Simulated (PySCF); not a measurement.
# CH2O2: excited-state relaxation, vibronic structure

Aim: compute the excited-state relaxation, vibronic structure of CH2O2 (`O=CO`).

Computed with PySCF 2.14.0 and routines of our own; the level stands in each step. Atoms count from 0.

**What is known from experiment.**

The thermochemical, structural and electrical data below are compiled values for the gas; the vibrational bands come from ices.

The formation enthalpy from the elements at 298 K is −378.6 kJ/mol [1], and another reference work gives a standard gas-phase value of −378.7 kJ/mol [3]. At 0 K the values are −371.6 kJ/mol [1] and −371.4 kJ/mol [2]. The 0 K pair is the simpler target, but a static atomisation energy must first be lowered by the molecule's zero-point energy, roughly 90 kJ/mol. A compiled atomisation enthalpy of 481.4 kcal/mol [11] rests on an old heat of formation and lies about 4 kcal/mol below the modern 298 K value, so it should not serve as a benchmark.

The proton affinity is 742.0 kJ/mol [7]; the carbonyl oxygen is the favoured site of protonation. The first ionisation energy is 11.33 eV [4], which matches the known adiabatic threshold; a vertical calculation should come out higher.

The dipole moment is 1.41 D [10]. This is the size known for the more stable conformer, whose hydroxyl hydrogen points towards the carbonyl oxygen. The other conformer has a dipole more than twice as large, so the conformer must be checked before comparing.

Rotational spectroscopy gives A = 77512.23 MHz, B = 12055.1 MHz and C = 10416.15 MHz in the A-reduction [6]. A separate ground-state value, A₀ = 2.58548 cm⁻¹ [5], agrees with the first of these to within about 2 MHz.

An older structure, derived from the spectra of several isotopic species, has bond lengths of 1.202 Å for C=O, 1.343 Å for C–O, 1.097 Å for C–H and 0.972 Å for O–H [5]. The angles are 124.9° for O–C=O, 124.1° for H–C=O and 106.3° for C–O–H [5]. Disagreements of a few thousandths of an ångström with a computed equilibrium geometry carry little weight.

The vibrational bands are a guide to assignment rather than a test of free-molecule frequencies. In CO or CO₂ ice containing about 10% HCOOH, infrared transmission shows a C–O stretch at 1154 cm⁻¹, assigned to the monomer and strongest in CO₂ [8]. In a 1:1 ice with water at 15 K, the C–O stretch is placed at 1211 cm⁻¹ [9]. The first is the closer to the free molecule, where this mode lies near 1100 cm⁻¹; hydrogen bonding to water probably accounts for much of the difference.

The same water ice gives the C=O stretch at 1685 cm⁻¹, the C–H stretch at 2932 cm⁻¹ and a C–H bend at 1067 cm⁻¹ [9]. The C=O band overlaps the water bend and lies well below its usual gas-phase position, by roughly 90 cm⁻¹. A further band at 1380 cm⁻¹ is labelled an OH/CH stretch [9], though at that wavenumber it can only be a bending mode.

Sources

[1] a printed reference work, on atmospheric reaction rates and gas-phase formation enthalpies
[2] a printed reference work, on standard thermodynamic properties of substances
[3] a printed reference work, on standard thermodynamic properties of chemical substances
[4] a printed reference work, on gas-phase proton affinities and ionisation energies
[5] a printed reference work, on rotational constants and structures of polyatomic molecules
[6] a printed reference work, on rotational and centrifugal distortion constants of asymmetric rotors
[7] a printed reference work, on gas-phase proton affinities of small molecules
[8] "Infrared spectroscopy of HCOOH in interstellar ice analogues" (2007, arXiv:0705.0002)
[9] "Processing of formic acid-containing ice by heavy and energetic cosmic ray analogues" (2014, arXiv:1411.1991)
[10] a printed reference work, on gas-phase electric dipole moments of small molecules
[11] a printed reference work, on atomization energies and formation heats of organic molecules

The runs below aren't set against these values.

### Step 1. The starting structure

5 atoms, charge 0, multiplicity 1; geometry from: GFN2-xTB.

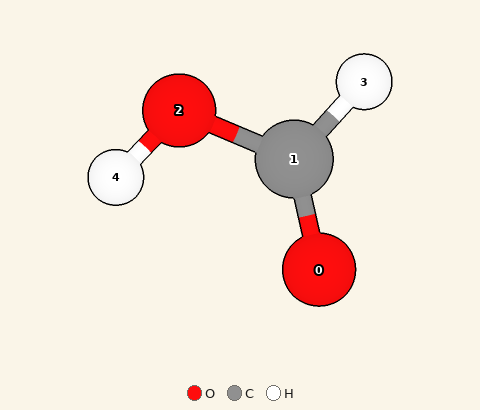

The starting geometry (oxygen red, carbon grey, hydrogen white).

### Step 2. Optimising the geometry at CAM-B3LYP/6-31+G*

Job settings and geometry (Å):

```
{"job": {"xc": "CAM-B3LYP", "basis": "6-31+G*", "grid": 1, "kind": "geom"}, "charge": 0, "multiplicity": 1}
O     -0.658784     1.126476    -0.554433
C     -0.413538     0.025410    -0.167133
O      0.782297    -0.538584    -0.158730
H     -1.155371    -0.678320     0.239912
H      1.454017     0.067870    -0.515247
```

Run with:

```
> OMP_NUM_THREADS=1 python excited_run.py task.json out
```

This one command runs all jobs of the session in turn.

What it wrote:

```text
step   0  E = -189.69490864  max force = 0.018607
step   1  E = -189.69555168  max force = 0.002997
step   2  E = -189.69551873  max force = 0.002780
step   3  E = -189.69555730  max force = 0.001308
step   4  E = -189.69556103  max force = 0.001306
step   5  E = -189.69556534  max force = 0.000096
optimisation converged
```

Wall time 5.4 s (1 thread of Arm Neoverse V1, shared host); peak memory 0.29 GiB.

Along the way:

```
step  energy from step 0 (eV)  largest force component (eV/Å)
   0                   0.0000                          0.9568
   1                  -0.0175                          0.1541
   2                  -0.0166                          0.1430
   3                  -0.0177                          0.0673
   4                  -0.0178                          0.0672
   5                  -0.0179                          0.0049
```

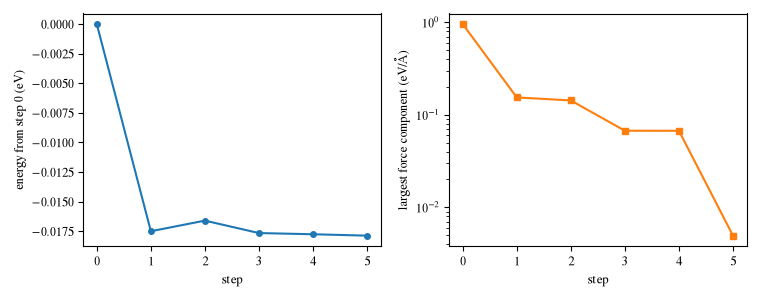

Energy and force, step by step.

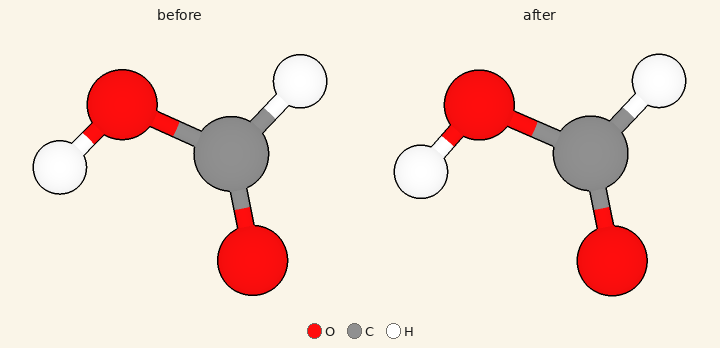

The geometry before (left) and after (right).

Distances of close pairs at the start and the end, largest changes first:

```csv
bond,before (Å),after (Å),change (Å)
C1–O2,1.322,1.340,+0.018
O0–C1,1.193,1.203,+0.010
C1–H3,1.101,1.097,-0.004
O2–H4,0.973,0.976,+0.003
```

The next job starts from the end point, and lists it.

| at the end point | value |
| --- | --- |
| point group (found at 0.08 Å tolerance) | Cs |
| rotational constants (GHz, main isotopes) | 77.164, 12.100, 10.460 |
| dipole moment (D) | 1.55 |

### Step 3. Excited-state relaxation: TDA CAM-B3LYP/6-31+G*

Job settings and geometry (Å):

```
{"job": {"kind": "xopt", "state": "S1", "method": "TDA", "freq": true, "xc": "CAM-B3LYP", "basis": "6-31+G*", "grid": 1}, "charge": 0, "multiplicity": 1}
O     -0.614285     1.156019    -0.605302
C     -0.368453     0.043887    -0.218742
O      0.849945    -0.514628    -0.222066
H     -1.105870    -0.659713     0.186772
H      1.478810     0.135947    -0.587832
```

Method: TDA CAM-B3LYP/6-31+G* excited-state geometry optimisation, gas phase.

What it wrote:

```text
final grid: 20488 points
cycle   1  E = -189.5442445452  dE =  5.271e-01  |g| = 8.696e-01  |ddm| = 2.080e+00
cycle   2  E = -189.3683762630  dE =  1.759e-01  |g| = 1.339e+00  |ddm| = 1.594e+00
cycle   3  E = -189.6904225366  dE = -3.220e-01  |g| = 1.658e-01  |ddm| = 1.007e+00
cycle   4  E = -189.6948666576  dE = -4.444e-03  |g| = 6.147e-02  |ddm| = 1.368e-01
cycle   5  E = -189.6955532212  dE = -6.866e-04  |g| = 6.518e-03  |ddm| = 4.150e-02
cycle   6  E = -189.6955643972  dE = -1.118e-05  |g| = 1.535e-03  |ddm| = 9.381e-03
cycle   7  E = -189.6955652778  dE = -8.806e-07  |g| = 3.970e-04  |ddm| = 3.433e-03
cycle   8  E = -189.6955653328  dE = -5.500e-08  |g| = 1.145e-04  |ddm| = 6.874e-04
cycle   9  E = -189.6955653382  dE = -5.405e-09  |g| = 2.832e-05  |ddm| = 2.370e-04
cycle  10  E = -189.6955653385  dE = -2.955e-10  |g| = 3.913e-06  |ddm| = 5.708e-05
converged SCF energy = -189.6955653385

vertical S1 at the ground-state geometry: 5.8898 eV
step    E(state)/Eh    max force   excitation/eV  root
  0    -189.47020122   0.198602     6.1002      1
  1    -189.50127496   0.029966     4.8039      1
  2    -189.50037461   0.014815     4.2696      1
  3    -189.50286640   0.008077     4.5188      1
  4    -189.50318136   0.006641     4.5192      1
  5    -189.50721770   0.024696     3.8260      1
  6    -189.50188584   0.047982     2.3239      1
  7    -189.51056721   0.023042     3.2270      1
  8    -189.51142146   0.008861     3.3255      1
  9    -189.51225167   0.002859     3.3893      1
 10    -189.51232322   0.001248     3.3803      1
 11    -189.51232838   0.000341     3.3879      1
optimisation converged
vertical emission 3.3879 eV, adiabatic 4.9861 eV, Stokes shift 2.5019 eV, reorganisation 0.9036 (excited) and 1.5982 eV (ground)
in cyclohexane: absorption 5.9416 eV (f = 0.0014, root 1), emission 3.4736 eV (f = 0.0014, root 1)
in dimethylsulfoxide: absorption 6.0280 eV (f = 0.0015, root 1), emission 3.6108 eV (f = 0.0016, root 1)
zero-point change -0.0920 eV, 0-0 energy 4.8941 eV
frequencies of the excited state (cm-1): 319 398 903 1079 1205 1265 1414 3178 3745
```

It took 87 s on 1 thread of Arm Neoverse V1, shared host; peak memory 0.32 GiB.

From this job:

```csv
quantity,value
"vertical absorption, S1",5.89 eV
"adiabatic energy, S1",4.99 eV
"vertical emission, S1",3.39 eV
"Stokes shift, S1",2.50 eV
"geometry moved (RMSD), S1",0.271 Å
```

Bonds of the start that changed most:

```csv
bond,start (Å),end (Å)
O0–C1,1.203,1.320
C1–O2,1.340,1.378
C1–H3,1.097,1.090
O2–H4,0.976,0.973
```

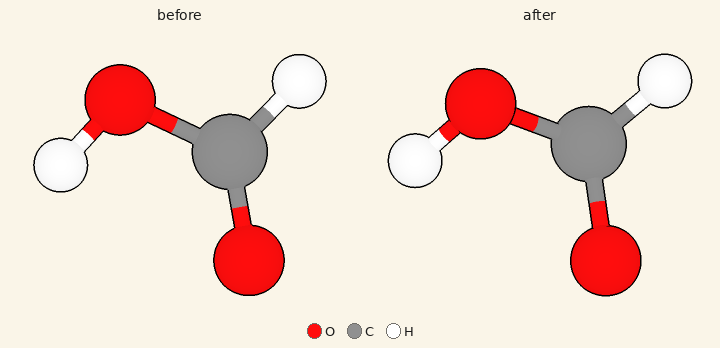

Before and after.

### Step 4. Excited-state relaxation: UKS CAM-B3LYP/6-31+G*

Job settings and geometry (Å):

```
{"job": {"kind": "xopt", "state": "T1", "method": "UKS", "freq": true, "xc": "CAM-B3LYP", "basis": "6-31+G*", "grid": 1}, "charge": 0, "multiplicity": 1}
O     -0.614285     1.156019    -0.605302
C     -0.368453     0.043887    -0.218742
O      0.849945    -0.514628    -0.222066
H     -1.105870    -0.659713     0.186772
H      1.478810     0.135947    -0.587832
```

With the program's defaults for keys left out, this is: UKS CAM-B3LYP/6-31+G* excited-state geometry optimisation, gas phase.

What it wrote:

```text
final grid: 20488 points
cycle   1  E = -189.5442445452  dE =  5.271e-01  |g| = 8.696e-01  |ddm| = 2.080e+00
cycle   2  E = -189.3683762630  dE =  1.759e-01  |g| = 1.339e+00  |ddm| = 1.594e+00
cycle   3  E = -189.6904225366  dE = -3.220e-01  |g| = 1.658e-01  |ddm| = 1.007e+00
cycle   4  E = -189.6948666576  dE = -4.444e-03  |g| = 6.147e-02  |ddm| = 1.368e-01
cycle   5  E = -189.6955532212  dE = -6.866e-04  |g| = 6.518e-03  |ddm| = 4.150e-02
cycle   6  E = -189.6955643972  dE = -1.118e-05  |g| = 1.535e-03  |ddm| = 9.381e-03
cycle   7  E = -189.6955652778  dE = -8.806e-07  |g| = 3.970e-04  |ddm| = 3.433e-03
cycle   8  E = -189.6955653328  dE = -5.500e-08  |g| = 1.145e-04  |ddm| = 6.874e-04
cycle   9  E = -189.6955653382  dE = -5.405e-09  |g| = 2.832e-05  |ddm| = 2.370e-04
cycle  10  E = -189.6955653385  dE = -2.955e-10  |g| = 3.913e-06  |ddm| = 5.708e-05
converged SCF energy = -189.6955653385

vertical T1 at the ground-state geometry: 5.3307 eV
step    E(state)/Eh    max force   <S^2>
  0    -189.49053577   0.202649    2.0061
  1    -189.52530568   0.040487    2.0063
  2    -189.52615938   0.021622    2.0069
  3    -189.52991746   0.017676    2.0065
  4    -189.54015951   0.018006    2.0059
  5    -189.54102245   0.011698    2.0057
  6    -189.53972394   0.016491    2.0054
  7    -189.54107123   0.006353    2.0054
  8    -189.54133251   0.001721    2.0055
  9    -189.54134252   0.001436    2.0055
 10    -189.54134634   0.000448    2.0056
optimisation converged
vertical emission 2.1960 eV, adiabatic 4.1965 eV, Stokes shift 3.1346 eV, reorganisation 1.1341 (excited) and 2.0005 eV (ground)
zero-point change -0.1054 eV, 0-0 energy 4.0911 eV
frequencies of the excited state (cm-1): 306 356 919 1089 1146 1224 1357 3128 3764
```

It took 58 s on 1 thread of Arm Neoverse V1, shared host; peak memory 0.32 GiB.

Key values:

| quantity | value |
| --- | --- |
| vertical gap at the ground-state geometry, T1 | 5.33 eV |
| adiabatic energy, T1 | 4.20 eV |
| vertical gap at the relaxed geometry, T1 | 2.20 eV |
| difference of the two gaps, T1 | 3.13 eV |
| geometry moved (RMSD), T1 | 0.325 Å |

Bonds of the start that changed most:

```csv
bond,start (Å),end (Å)
O0–C1,1.203,1.352
C1–O2,1.340,1.376
O2–H4,0.976,0.971
C1–H3,1.097,1.093
```

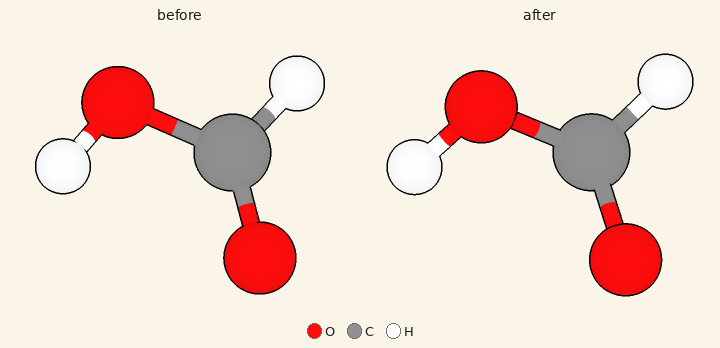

Before and after.

### Step 5. Excited-state relaxation: TDA CAM-B3LYP/6-31+G*

Job settings and geometry (Å):

```
{"job": {"kind": "xopt", "state": "T1", "method": "TDA", "xc": "CAM-B3LYP", "basis": "6-31+G*", "grid": 1}, "charge": 0, "multiplicity": 1}
O     -0.614285     1.156019    -0.605302
C     -0.368453     0.043887    -0.218742
O      0.849945    -0.514628    -0.222066
H     -1.105870    -0.659713     0.186772
H      1.478810     0.135947    -0.587832
```

Level: TDA CAM-B3LYP/6-31+G* excited-state geometry optimisation, gas phase.

What it wrote:

```text
final grid: 20488 points
cycle   1  E = -189.5442445452  dE =  5.271e-01  |g| = 8.696e-01  |ddm| = 2.080e+00
cycle   2  E = -189.3683762630  dE =  1.759e-01  |g| = 1.339e+00  |ddm| = 1.594e+00
cycle   3  E = -189.6904225366  dE = -3.220e-01  |g| = 1.658e-01  |ddm| = 1.007e+00
cycle   4  E = -189.6948666576  dE = -4.444e-03  |g| = 6.147e-02  |ddm| = 1.368e-01
cycle   5  E = -189.6955532212  dE = -6.866e-04  |g| = 6.518e-03  |ddm| = 4.150e-02
cycle   6  E = -189.6955643972  dE = -1.118e-05  |g| = 1.535e-03  |ddm| = 9.381e-03
cycle   7  E = -189.6955652778  dE = -8.806e-07  |g| = 3.970e-04  |ddm| = 3.433e-03
cycle   8  E = -189.6955653328  dE = -5.500e-08  |g| = 1.145e-04  |ddm| = 6.874e-04
cycle   9  E = -189.6955653382  dE = -5.405e-09  |g| = 2.832e-05  |ddm| = 2.370e-04
cycle  10  E = -189.6955653385  dE = -2.955e-10  |g| = 3.913e-06  |ddm| = 5.708e-05
converged SCF energy = -189.6955653385

vertical T1 at the ground-state geometry: 5.3272 eV
step    E(state)/Eh    max force   excitation/eV  root
  0    -189.49101573   0.196034     5.5338      1
  1    -189.52573852   0.026726     3.8838      1
  2    -189.52922581   0.027957     2.5315      1
  3    -189.53428689   0.017522     3.0901      1
  4    -189.52541959   0.036509     0.8944      1
  5    -189.53498042   0.011614     2.1846      1
  6    -189.53562936   0.005871     2.7777      1
  7    -189.53581218   0.001779     2.6639      1
  8    -189.53585266   0.001246     2.5707      1
  9    -189.53586037   0.000690     2.5802      1
 10    -189.53586702   0.000403     2.5870      1
optimisation converged
vertical emission 2.5870 eV, adiabatic 4.3456 eV, Stokes shift 2.7402 eV, reorganisation 0.9815 (excited) and 1.7586 eV (ground)
```

It took 18 s on 1 thread of Arm Neoverse V1, shared host; peak memory 0.32 GiB.

In short:

```csv
quantity,value
"vertical gap at the ground-state geometry, T1",5.33 eV
"adiabatic energy, T1",4.35 eV
"vertical gap at the relaxed geometry, T1",2.59 eV
"difference of the two gaps, T1",2.74 eV
"geometry moved (RMSD), T1",0.315 Å
```

Bonds of the start that changed most:

```csv
bond,start (Å),end (Å)
O0–C1,1.203,1.322
C1–O2,1.340,1.380
O2–H4,0.976,0.971
C1–H3,1.097,1.093
```

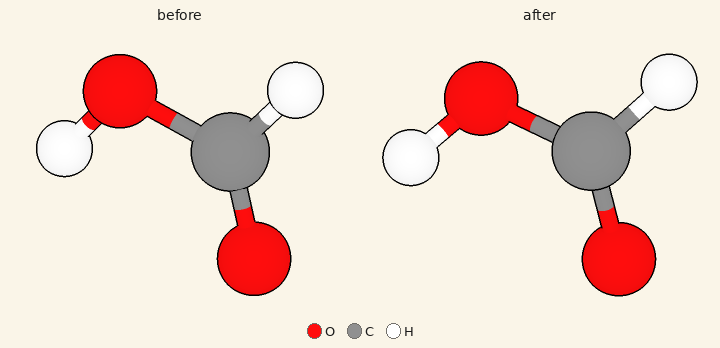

Before and after.

### Step 6. Vibronic structure: TDA CAM-B3LYP/6-31+G*

Job settings and geometry (Å):

```
{"job": {"kind": "vib", "tda": true, "freq": true, "xc": "CAM-B3LYP", "basis": "6-31+G*", "grid": 1}, "charge": 0, "multiplicity": 1}
O     -0.614285     1.156019    -0.605302
C     -0.368453     0.043887    -0.218742
O      0.849945    -0.514628    -0.222066
H     -1.105870    -0.659713     0.186772
H      1.478810     0.135947    -0.587832
```

Level: TDA CAM-B3LYP/6-31+G* vertical-gradient vibronic structure (displaced harmonic oscillators, Condon), gas phase.

What it wrote:

```text
final grid: 20488 points
cycle   1  E = -189.5442445452  dE =  5.271e-01  |g| = 8.696e-01  |ddm| = 2.080e+00
cycle   2  E = -189.3683762630  dE =  1.759e-01  |g| = 1.339e+00  |ddm| = 1.594e+00
cycle   3  E = -189.6904225366  dE = -3.220e-01  |g| = 1.658e-01  |ddm| = 1.007e+00
cycle   4  E = -189.6948666576  dE = -4.444e-03  |g| = 6.147e-02  |ddm| = 1.368e-01
cycle   5  E = -189.6955532212  dE = -6.866e-04  |g| = 6.518e-03  |ddm| = 4.150e-02
cycle   6  E = -189.6955643972  dE = -1.118e-05  |g| = 1.535e-03  |ddm| = 9.381e-03
cycle   7  E = -189.6955652778  dE = -8.806e-07  |g| = 3.970e-04  |ddm| = 3.433e-03
cycle   8  E = -189.6955653328  dE = -5.500e-08  |g| = 1.145e-04  |ddm| = 6.874e-04
cycle   9  E = -189.6955653382  dE = -5.405e-09  |g| = 2.832e-05  |ddm| = 2.370e-04
cycle  10  E = -189.6955653385  dE = -2.955e-10  |g| = 3.913e-06  |ddm| = 5.708e-05
converged SCF energy = -189.6955653385

Singlet excitations (eV, f): 5.890 (0.0013)  7.789 (0.0352)  8.407 (0.0465)  8.500 (0.0016)  8.986 (0.1196)  9.270 (0.0106)

State S1  5.8898 eV  f = 0.00130  H->L 0.93
  relaxed dipole 0.777 D, largest gradient of the excitation energy 0.1700 Eh/bohr
  mode    cm-1        S   lambda/meV  Raman
    7   1860.0    1.8744     432.2   1.000
    4   1167.1    0.6453      93.4   0.136
    5   1314.5    0.1913      31.2   0.051
    8   3142.7    0.0344      13.4   0.052
    1    631.5    0.0293       2.3   0.002
  reorganisation energy 0.5730 eV, total S 2.776, 0-0 5.3167 eV
  absorption maximum 5.777 eV, width 0.634 eV

State S3  8.4065 eV  f = 0.04649  H->L+2 0.89, H->L+3 0.09
  relaxed dipole 8.108 D, largest gradient of the excitation energy 0.0612 Eh/bohr
  mode    cm-1        S   lambda/meV  Raman
    6   1415.1    0.5136      90.1   0.928
    7   1860.0    0.3203      73.9   1.000
    4   1167.1    0.1951      28.2   0.240
    1    631.5    0.0974       7.6   0.035
    9   3705.5    0.0139       6.4   0.172
    8   3142.7    0.0152       5.9   0.136
  reorganisation energy 0.2121 eV, total S 1.156, 0-0 8.1944 eV
  absorption maximum 8.194 eV, width 0.200 eV

State S5  8.9860 eV  f = 0.11962  H->L+3 0.48, H-1->L 0.35
  relaxed dipole 2.448 D, largest gradient of the excitation energy 0.0928 Eh/bohr
  mode    cm-1        S   lambda/meV  Raman
    7   1860.0    0.5933     136.8   1.000
    1    631.5    0.4944      38.7   0.096
    5   1314.5    0.1936      31.6   0.163
    4   1167.1    0.0533       7.7   0.035
    6   1415.1    0.0370       6.5   0.036
  reorganisation energy 0.2229 eV, total S 1.375, 0-0 8.7631 eV
  absorption maximum 8.763 eV, width 0.266 eV

State T1  5.3271 eV  f = 0.00000  H->L 0.92
  relaxed dipole 0.658 D, largest gradient of the excitation energy 0.1679 Eh/bohr
  mode    cm-1        S   lambda/meV  Raman
    7   1860.0    1.8402     424.4   1.000
    4   1167.1    0.6827      98.8   0.146
    5   1314.5    0.1734      28.3   0.047
    8   3142.7    0.0377      14.7   0.058
    6   1415.1    0.0074       1.3   0.002
  reorganisation energy 0.5684 eV, total S 2.745, 0-0 4.7587 eV
  absorption maximum 4.989 eV, width 0.852 eV
```

Run time: 2.5 s. Hardware: 1 thread of Arm Neoverse V1, shared host; peak memory 0.32 GiB.

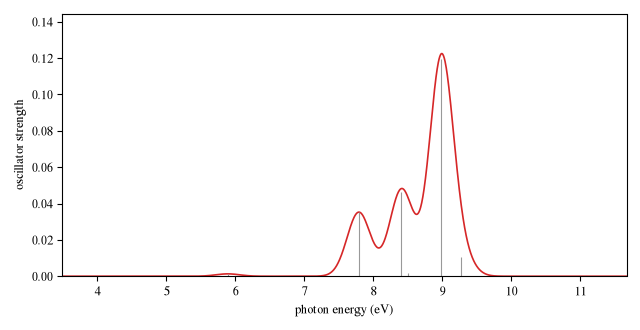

Absorption lines of the singlets. Lines are broadened to a width of 0.40 eV (Gaussian).

### Step 7. Results

| quantity | value |
| --- | --- |
| point group | Cs |
| rotational constants (main isotopes) | 77.16, 12.10, 10.46 GHz |
| vertical absorption, S1 (step 3, TDA CAM-B3LYP/6-31+G*) | 5.89 eV |
| adiabatic energy, S1 (step 3, TDA CAM-B3LYP/6-31+G*) | 4.99 eV |
| vertical emission, S1 (step 3, TDA CAM-B3LYP/6-31+G*) | 3.39 eV |
| Stokes shift, S1 (step 3, TDA CAM-B3LYP/6-31+G*) | 2.50 eV |
| vertical gap at the ground-state geometry, T1 (step 4, UKS CAM-B3LYP/6-31+G*) | 5.33 eV |
| adiabatic energy, T1 (step 4, UKS CAM-B3LYP/6-31+G*) | 4.20 eV |
| vertical gap at the relaxed geometry, T1 (step 4, UKS CAM-B3LYP/6-31+G*) | 2.20 eV |
| difference of the two gaps, T1 (step 4, UKS CAM-B3LYP/6-31+G*) | 3.13 eV |
| vertical gap at the ground-state geometry, T1 (step 5, TDA CAM-B3LYP/6-31+G*) | 5.33 eV |
| adiabatic energy, T1 (step 5, TDA CAM-B3LYP/6-31+G*) | 4.35 eV |
| vertical gap at the relaxed geometry, T1 (step 5, TDA CAM-B3LYP/6-31+G*) | 2.59 eV |
| difference of the two gaps, T1 (step 5, TDA CAM-B3LYP/6-31+G*) | 2.74 eV |
| S1: vertical, reorganisation, 0-0, total S (step 6, TDA CAM-B3LYP/6-31+G*, modes from CAM-B3LYP/6-31+G*) | 5.89, 0.57, 5.32 eV; 2.8 |
| S3: vertical, reorganisation, 0-0, total S (step 6, TDA CAM-B3LYP/6-31+G*, modes from CAM-B3LYP/6-31+G*) | 8.41, 0.21, 8.19 eV; 1.2 |
| S5: vertical, reorganisation, 0-0, total S (step 6, TDA CAM-B3LYP/6-31+G*, modes from CAM-B3LYP/6-31+G*) | 8.99, 0.22, 8.76 eV; 1.4 |

**Reading.** The optimisation took 5 steps and gained 0.018 eV; among the close pairs (by a distance rule), C1–O2 changed most, from 1.322 to 1.340 Å. In step 3 (excited-state relaxation), among the bonds O0–C1 changes most, from 1.203 to 1.320 Å. In step 4 the harmonic model is doubtful. In step 4 (excited-state relaxation), among the bonds O0–C1 changes most, from 1.203 to 1.352 Å. Where no frequencies were run, the relaxed excited state may be a saddle. In step 5 (excited-state relaxation), among the bonds O0–C1 changes most, from 1.203 to 1.322 Å. The atoms move far more than that, so angles or torsions carry the main change. The vibronic model keeps the ground-state modes and shifts them along the gradient alone, so it can miss much of the relaxation that a full optimisation finds. ΔSCF (UKS) and response values aren't on one footing and may follow different states, so their differences aren't method errors alone, and singlets and triplets from the two don't rank.
